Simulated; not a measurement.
# YbS (Fm-3m): from the first guess to the electronic structure, part 2 of 2

Task: find the zero-pressure cell of YbS (Fm-3m) and describe its electrons.

DFT PBE+U (U_eff = 6 eV on Yb 4f), scalar-relativistic, plane waves, PAW. Earlier steps stand in the parts before.

### Step 6. The electronic structure

input.yaml reads:

```yaml
crystal:
  lattice:
    - [0.0, 2.8553288529, 2.8553288529]
    - [2.8553288529, 0.0, 2.8553288529]
    - [2.8553288529, 2.8553288529, 0.0]
  atoms:
    - { symbol: Yb, position: [0.5, 0.5, 0.5] }
    - { symbol: S, position: [0.0, 0.0, 0.0] }
basis:
  ecutwfc: 420
  ecutrho_ratio: 4
kpoints:
  mp_grid: { grid: [10, 10, 10] }
  band_path:
    path:
      - [[0.0, 0.0, 0.0], [0.5, 0.0, 0.5], [0.625, 0.25, 0.625]]
      - [[0.375, 0.375, 0.75], [0.0, 0.0, 0.0], [0.5, 0.5, 0.5], [0.5, 0.25, 0.75], [0.5, 0.0, 0.5]]
    npoints: 14
hamiltonian:
  xc: pbe
  hubbard: { sites: [{ species: Yb, l: f, u_eff: 6.0 }] }
scf:
  occupations: { method: gaussian, width: 0.05 }
  n_extra_bands: 12
output:
  forces: true
  stress: true
  eigenvalues: true
  populations: true
  hubbard: { sites: [{ species: Yb, l: f }] }
  dos: { projected: true, de: 0.02, nscf_kmesh: { grid: [15, 15, 15] } }
  bader: true
```

The run is started by

```bash
$ dft run input.yaml --threads 2 --pin off --max-ram 5120MiB --backend cpu --events-out ev --progress --plain --runs-dir out
```

Log:

```text
Warning: RAYON_NUM_THREADS=2 ignored (pool sized by the plan → 2); use --threads N
Yb: projections on atomic orbitals take those of the free atom [Kr 4d10] 4f14 5s2 5p6 5d0 6s2, of charge +0.00 (hamiltonian.pseudopotentials.projection_atoms); the dataset's partial waves leave at most 1.5e-4 of an orbital's norm unspanned inside its sphere
S: projections on atomic orbitals take those of the free atom [Ne] 3s2 3p4, of charge +0.00 (hamiltonian.pseudopotentials.projection_atoms); the dataset's partial waves leave at most 1.6e-7 of an orbital's norm unspanned inside its sphere
scf.n_extra_bands = 12 over 15 filled bands (N_el = 30.0): the run solves 27 bands
Engine: dft, x86_64-unknown-linux-gnu
Pseudopotentials: kind: paw
Pseudopotential: Yb, paw, valence charge 24, recommended cutoff 420 eV (normal), Yb.paw
Pseudopotential: S, paw, valence charge 6, recommended cutoff 420 eV (normal), S.paw
Functional definition: PBE
  parameter kappa = 0.804
  parameter beta = 0.06672455060314922
  exchange = pbe_x(kappa = kappa, mu = beta*pi^2/3)
  correlation = pbe_c(beta = beta)
Crystal: 2 atoms, lattice volume = 46.558 Å³
Basis set: ecut = 420 eV, 941 PW (Γ), exchange–correlation on 54×54×54 points (8 copies of the dense FFT grid, shifted against one another)
Bands: 27, of which v1, the nominal top of the filled ones, is band 15 counted from 1 (14 counted from 0)
Symmetry: 48 space group operations
Space group: Fm-3m (ITA 225), of the structure as read, at distance tolerance 3.6e-5 Å
k-points: 47 of 1000
Non-local potential: Yb, projectors of the file, l = 0: 3, l = 1: 2, l = 2: 2, l = 3: 3
Non-local potential: S, projectors of the file, l = 0: 2, l = 1: 2, l = 2: 2
PAW form: soft (Blöchl's): semilocal exchange-correlation on the pseudo side does not see the compensation charge
PAW one-centre angular grid: Yb, 590 points (default); XC on 64 Gauss nodes
PAW one-centre angular grid: S, 110 points (default); XC on 64 Gauss nodes
Initial density: superposition of atomic densities (chi_scale 0.1, normalization cell)
Initial wavefunctions: pseudopotential atomic-orbital guess
Functional: x = pbe(κ = 0.804, μ = 0.2195149727645171), c = pbe(β = 0.06672455060314922)
SCF iter   1: F=—  HF=-14701.316105 eV  |F-HF|=—  |Δ(HF+E_count)|=         —  Δρ=5.16e-2  dr2=1.40e0  ethr=3.10e-3  ⟨swp⟩=5.7  Hψ=6390  notcnv=0  defer=15
preconditioner: auto → none  [insulator: Δε(μ)=1.941 eV  Ē_g=16.125 eV  σ=0.050 eV  W_gap=1.00  n_scr=14 (ndim 8)  ℏωp=28.8 eV  f_vac=0.000  D(μ)=0.00/eV (n_scr^D=0)  ε∞_Penn≈4.2]
SCF iter   2: F=—  HF=-14701.279699 eV  |F-HF|=—  |Δ(HF+E_count)|=   3.64e-2  Δρ=4.55e-2  dr2=7.00e-1  ethr=3.10e-3  ⟨swp⟩=3.0  Hψ=3049  notcnv=0  defer=204
SCF iter   3: F=—  HF=-14701.037484 eV  |F-HF|=—  |Δ(HF+E_count)|=   2.42e-1  Δρ=2.44e-2  dr2=2.40e-1  ethr=2.33e-3  ⟨swp⟩=3.1  Hψ=3050  notcnv=0  defer=207
SCF iter   4: F=—  HF=-14700.994538 eV  |F-HF|=—  |Δ(HF+E_count)|=   4.29e-2  Δρ=1.09e-2  dr2=4.85e-2  ethr=8.01e-4  ⟨swp⟩=3.0  Hψ=2337  notcnv=0  defer=210
SCF iter   5: F=—  HF=-14700.996761 eV  |F-HF|=—  |Δ(HF+E_count)|=   2.22e-3  Δρ=2.76e-3  dr2=2.85e-3  ethr=1.62e-4  ⟨swp⟩=2.9  Hψ=2346  notcnv=0  defer=210
SCF iter   6: F=—  HF=-14700.996313 eV  |F-HF|=—  |Δ(HF+E_count)|=   4.48e-4  Δρ=1.69e-3  dr2=1.04e-3  ethr=9.49e-6  ⟨swp⟩=1.1  Hψ=1638  notcnv=0  defer=210
SCF iter   7: F=—  HF=-14700.996064 eV  |F-HF|=—  |Δ(HF+E_count)|=   2.49e-4  Δρ=1.17e-4  dr2=4.58e-6  ethr=3.47e-6  ⟨swp⟩=2.4  Hψ=1666  notcnv=0  defer=210
SCF iter   8: F=—  HF=-14700.996064 eV  |F-HF|=—  |Δ(HF+E_count)|=   5.65e-7  Δρ=1.08e-5  dr2=5.15e-8  ethr=3.33e-10  ⟨swp⟩=10.9  Hψ=9429  notcnv=0
SCF iter   9: F=-14700.996064 eV  HF=-14700.996064 eV  |F-HF|=9.73e-9  |Δ(HF+E_count)|=   1.56e-8  Δρ=4.18e-6  dr2=5.56e-9  ethr=1.72e-10  ⟨swp⟩=5.4  Hψ=4175  notcnv=0
SCF 1 converged in 9 iterations: F = -14700.996064 eV  dr2 = 5.56e-9
NSCF: frozen V_eff on 86 k-points
NSCF: frozen V_eff on 120 k-points
SCF converged after 9 iterations
Free energy (F): -14700.996064 eV
Harris-Foulkes:  -14700.996064 eV  (|F-HF|=9.73e-9)
Internal energy: -14700.996064 eV  (E = F + TS)
E sigma→0 (E₀):  -14700.996064 eV
Fermi energy:    10.896666 eV
--- Per-component energies (eV) ---
  E_band       = 30.675645
  E_kinetic    = 461.096972
  E_local      = -6406.614357  (includes V_loc(G=0)·N_el)
  E_nonlocal   = 591.269998
  E_hartree    = 2809.289757
  E_xc         = -260.787864
  E_vxc        = -291.345395  (∫ρ·V_xc dr)
  E_hubbard    = 0.142572  (on-site DFT+U / exact-exchange correction)
  E_vhub       = -41.571593  (the Hubbard potential's part of the band-sum identity)
  E_paw        = -7962.071540  (= ΣΔE_a)
  E_vpaw       = 99.268215  (= ΣTr[D̂ρ^β])
  E_aug_tail   = 0.000004  (compensation charges beyond the density's cutoff)
  E_ewald      = -3933.321606
  E_smearing   = -0.000000  (= −TS)
  E_closure    = -0.000000  (closes the sum)
  Σ components = -14700.996064   (vs F -14700.996064, Δ=0.00e0)
--- Forces (eV/Å), atoms counted from 1 ---
  atom   1  Yb     0.00000000    -0.00000000     0.00000000
  atom   2  S     -0.00000000     0.00000000    -0.00000000
  max |Σ_I F_I| component: 6.88e-29 eV/Å
--- Stress (GPa, compression-positive) ---
       -0.004635      -0.000000       0.000000
        0.000000      -0.004635       0.000000
       -0.000000       0.000000      -0.004635
  P = ⅓ Tr σ = -0.0046 GPa (-0.046 kbar)
--- Band table (eV; the first three rows and the last of 47) ---
  k-point 0: bands = ["-38.9686", "-11.4771", "-11.4771", "-11.4771", "-2.2687", "8.5374", "8.5374", "8.5374", "9.5627", "9.7024", "9.7024", "9.7024", "10.3773", "10.3773", "10.3773", "12.7827", "13.6238", "13.6238", "13.6238", "14.5955", "14.5955", "19.9285", "25.4215", "25.4215", "25.4215", "27.2782", "27.2782"]
  k-point 1: bands = ["-38.9680", "-11.5001", "-11.4789", "-11.4789", "-2.1836", "8.2292", "8.4800", "8.4800", "9.5681", "9.6912", "9.6912", "9.7028", "10.1424", "10.2411", "10.2411", "13.2195", "13.8101", "13.8263", "13.8263", "14.9458", "14.9458", "20.3980", "24.2228", "24.8080", "24.8080", "26.8937", "26.8937"]
  k-point 2: bands = ["-38.9666", "-11.5595", "-11.4837", "-11.4837", "-1.9537", "7.4654", "8.3174", "8.3174", "9.5801", "9.6634", "9.6634", "9.7037", "9.8855", "9.9884", "9.9884", "13.5224", "14.3676", "14.3676", "14.8425", "15.8679", "15.8679", "21.4059", "22.6088", "23.3717", "23.3717", "26.0445", "26.0445"]
  k-point 46: bands = ["-38.9612", "-11.6150", "-11.5828", "-11.5583", "-1.4709", "7.3853", "7.4064", "7.6812", "9.6275", "9.6495", "9.6526", "9.6808", "9.6838", "9.6843", "9.7899", "13.5405", "15.2815", "15.3193", "17.1702", "18.0620", "18.7903", "20.7451", "21.2816", "21.7858", "23.1661", "24.0904", "24.8214"]
Occupation matrices written to <dir>
--- Löwdin populations: 2 sites ---
  site symbol       q [e]
     0     Yb     23.7933
     1      S      6.1702
  spilling = 0.001215 (of n_electrons = 30.000000)
--- Bader charges: 2 sites ---
  site symbol  charge [e]  shift [e]
     0     Yb      1.4336     0.0000
     1      S     -1.4336     0.0000
  estimated error of the sums over rays = 3.7e-4 e
--- Occupation matrices: 1 shell (run DFT+U table (all-electron-ortho-atomic); ε = 1.01e-3) ---
  Yb0 f_4F: site group Oh (m-3m)
  Yb0 f_4F -      Tr n = 6.9761  λ = 0.995 0.995 0.995 0.998 0.998 0.998 0.998  [3× z3 0.33 (T1u 1.00) T1u(1.00) | 4× z(x2-y2) 0.25 (T2u 0.75) T2u(0.75)]
  Tr n, λ and their labels are of the run-group-symmetrised matrices; stabiliser: 96 of 96 elements of G0×{1,Θ} (closed), max defect 5.4e-15 at τ = 2.1e-4
```

Wall time 59 s (2 threads of Intel Xeon at 2.50GHz (Skylake/Cascade Lake), shared host); peak memory 0.43 GiB.

This gives: volume 23.279 Å³/atom, pressure 0.00 GPa, mesh gap 1.04 eV.

Band energies at the corners of the path (eV from the valence-band top), the three nearest on each side:

```csv
point,filled,empty
Γ,0.00 0.00 0.00,2.40 3.25 3.25
X,-0.70 -0.35 -0.35,1.04 4.16 5.53
U,-0.70 -0.69 -0.54,2.62 5.46 6.13
K,-0.70 -0.69 -0.54,2.62 5.46 6.13
L,-0.70 -0.67 -0.67,4.37 5.80 6.42
W,-0.70 -0.69 -0.61,4.03 4.03 4.94
```

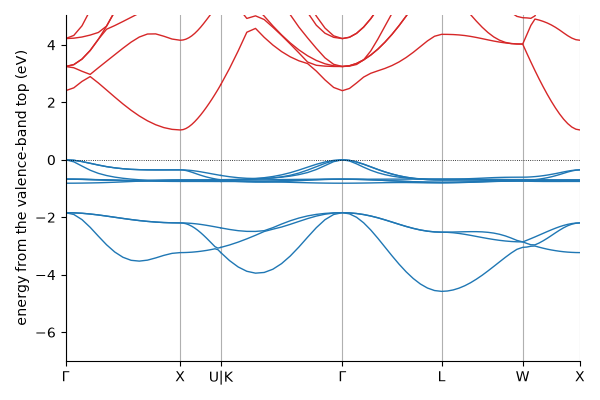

Bands along the path; filled bands blue, empty bands red. Levels are joined in order of energy over 14 intervals a leg, so crossings can look like kinks. Deeper bands lie below the window.

The density of states, summed over windows 1 eV wide (valence-band top at zero):

```csv
from,to,total,Yb 4f,S 3p,Yb 5d
-7,-6,0.00,0.00,0.00,0.00
-6,-5,0.00,0.00,0.00,0.00
-5,-4,0.31,0.00,0.18,0.09
-4,-3,1.58,0.03,1.08,0.26
-3,-2,3.90,0.31,2.91,0.60
-2,-1,0.21,0.06,0.14,0.01
-1,0,14.00,13.55,0.30,0.12
0,1,0.00,0.00,0.00,0.00
1,2,0.17,0.00,0.01,0.15
2,3,0.57,0.01,0.05,0.46
3,4,1.20,0.01,0.09,0.83
4,5,1.66,0.01,0.11,1.00
```

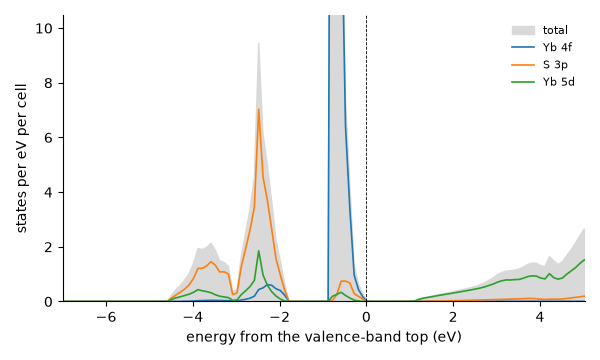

Total and projected density of states, in bins of 0.1 eV; the range shown is -7 to 5.03865 eV. The tallest peak, 67 states per eV at -0.7 eV, runs off the scale.

The projection uses the shells of the potentials' files: it has no valence p orbitals on Yb, so such weight is missing from the shares.

How the shells are filled (orbitals counted by the eigenvalues of the occupation matrices):

```csv
shell,channel,electrons,over 0.8,0.2 to 0.8,under 0.2
Yb 4f (atom 1),each spin,6.98,7,0,0
```

### Step 7. Summary of results

The summary covers parts 1 to 2. Changes of volume or cell count from the first structure of part 1.

| quantity | value |
| --- | --- |
| space group | Fm-3m (No. 225) |
| conventional cell | a = 5.711 Å, b = 5.711 Å, c = 5.711 Å, α = 90.00°, β = 90.00°, γ = 90.00° |
| volume | 23.279 Å³/atom |
| pressure | 0.00 GPa |
| gap | 1.04 eV on the path, indirect |
| Bader charges | Yb +1.43; S -1.43 e |

**Reading.** Over the 3 runs shown the cell moved from 22.87 to 23.28 Å³/atom, a change of +1.8 %, where the pressure is zero within 0.01 GPa. The valence top lies at Γ and the conduction bottom at X, 1.04 eV higher: an indirect gap; the top 0.5 eV of the valence band is led by Yb 4f (82 % of the projected weight), the lowest 1.5 eV of the conduction band by Yb 5d (89 % of the projected weight). Bader charges of up to 1.4 e point to polar bonding. Yb gives up the most charge, +1.43 e by Bader's partition. A measured lattice constant a of YbS is 5.692 Å (a printed reference work, data compilation, original work of 1971); the calculated 5.711 Å misses it by +0.3 %. The calculation is for 0 K without zero-point motion. Spin–orbit coupling is left out, though the cell holds Yb; it splits the 4f levels.
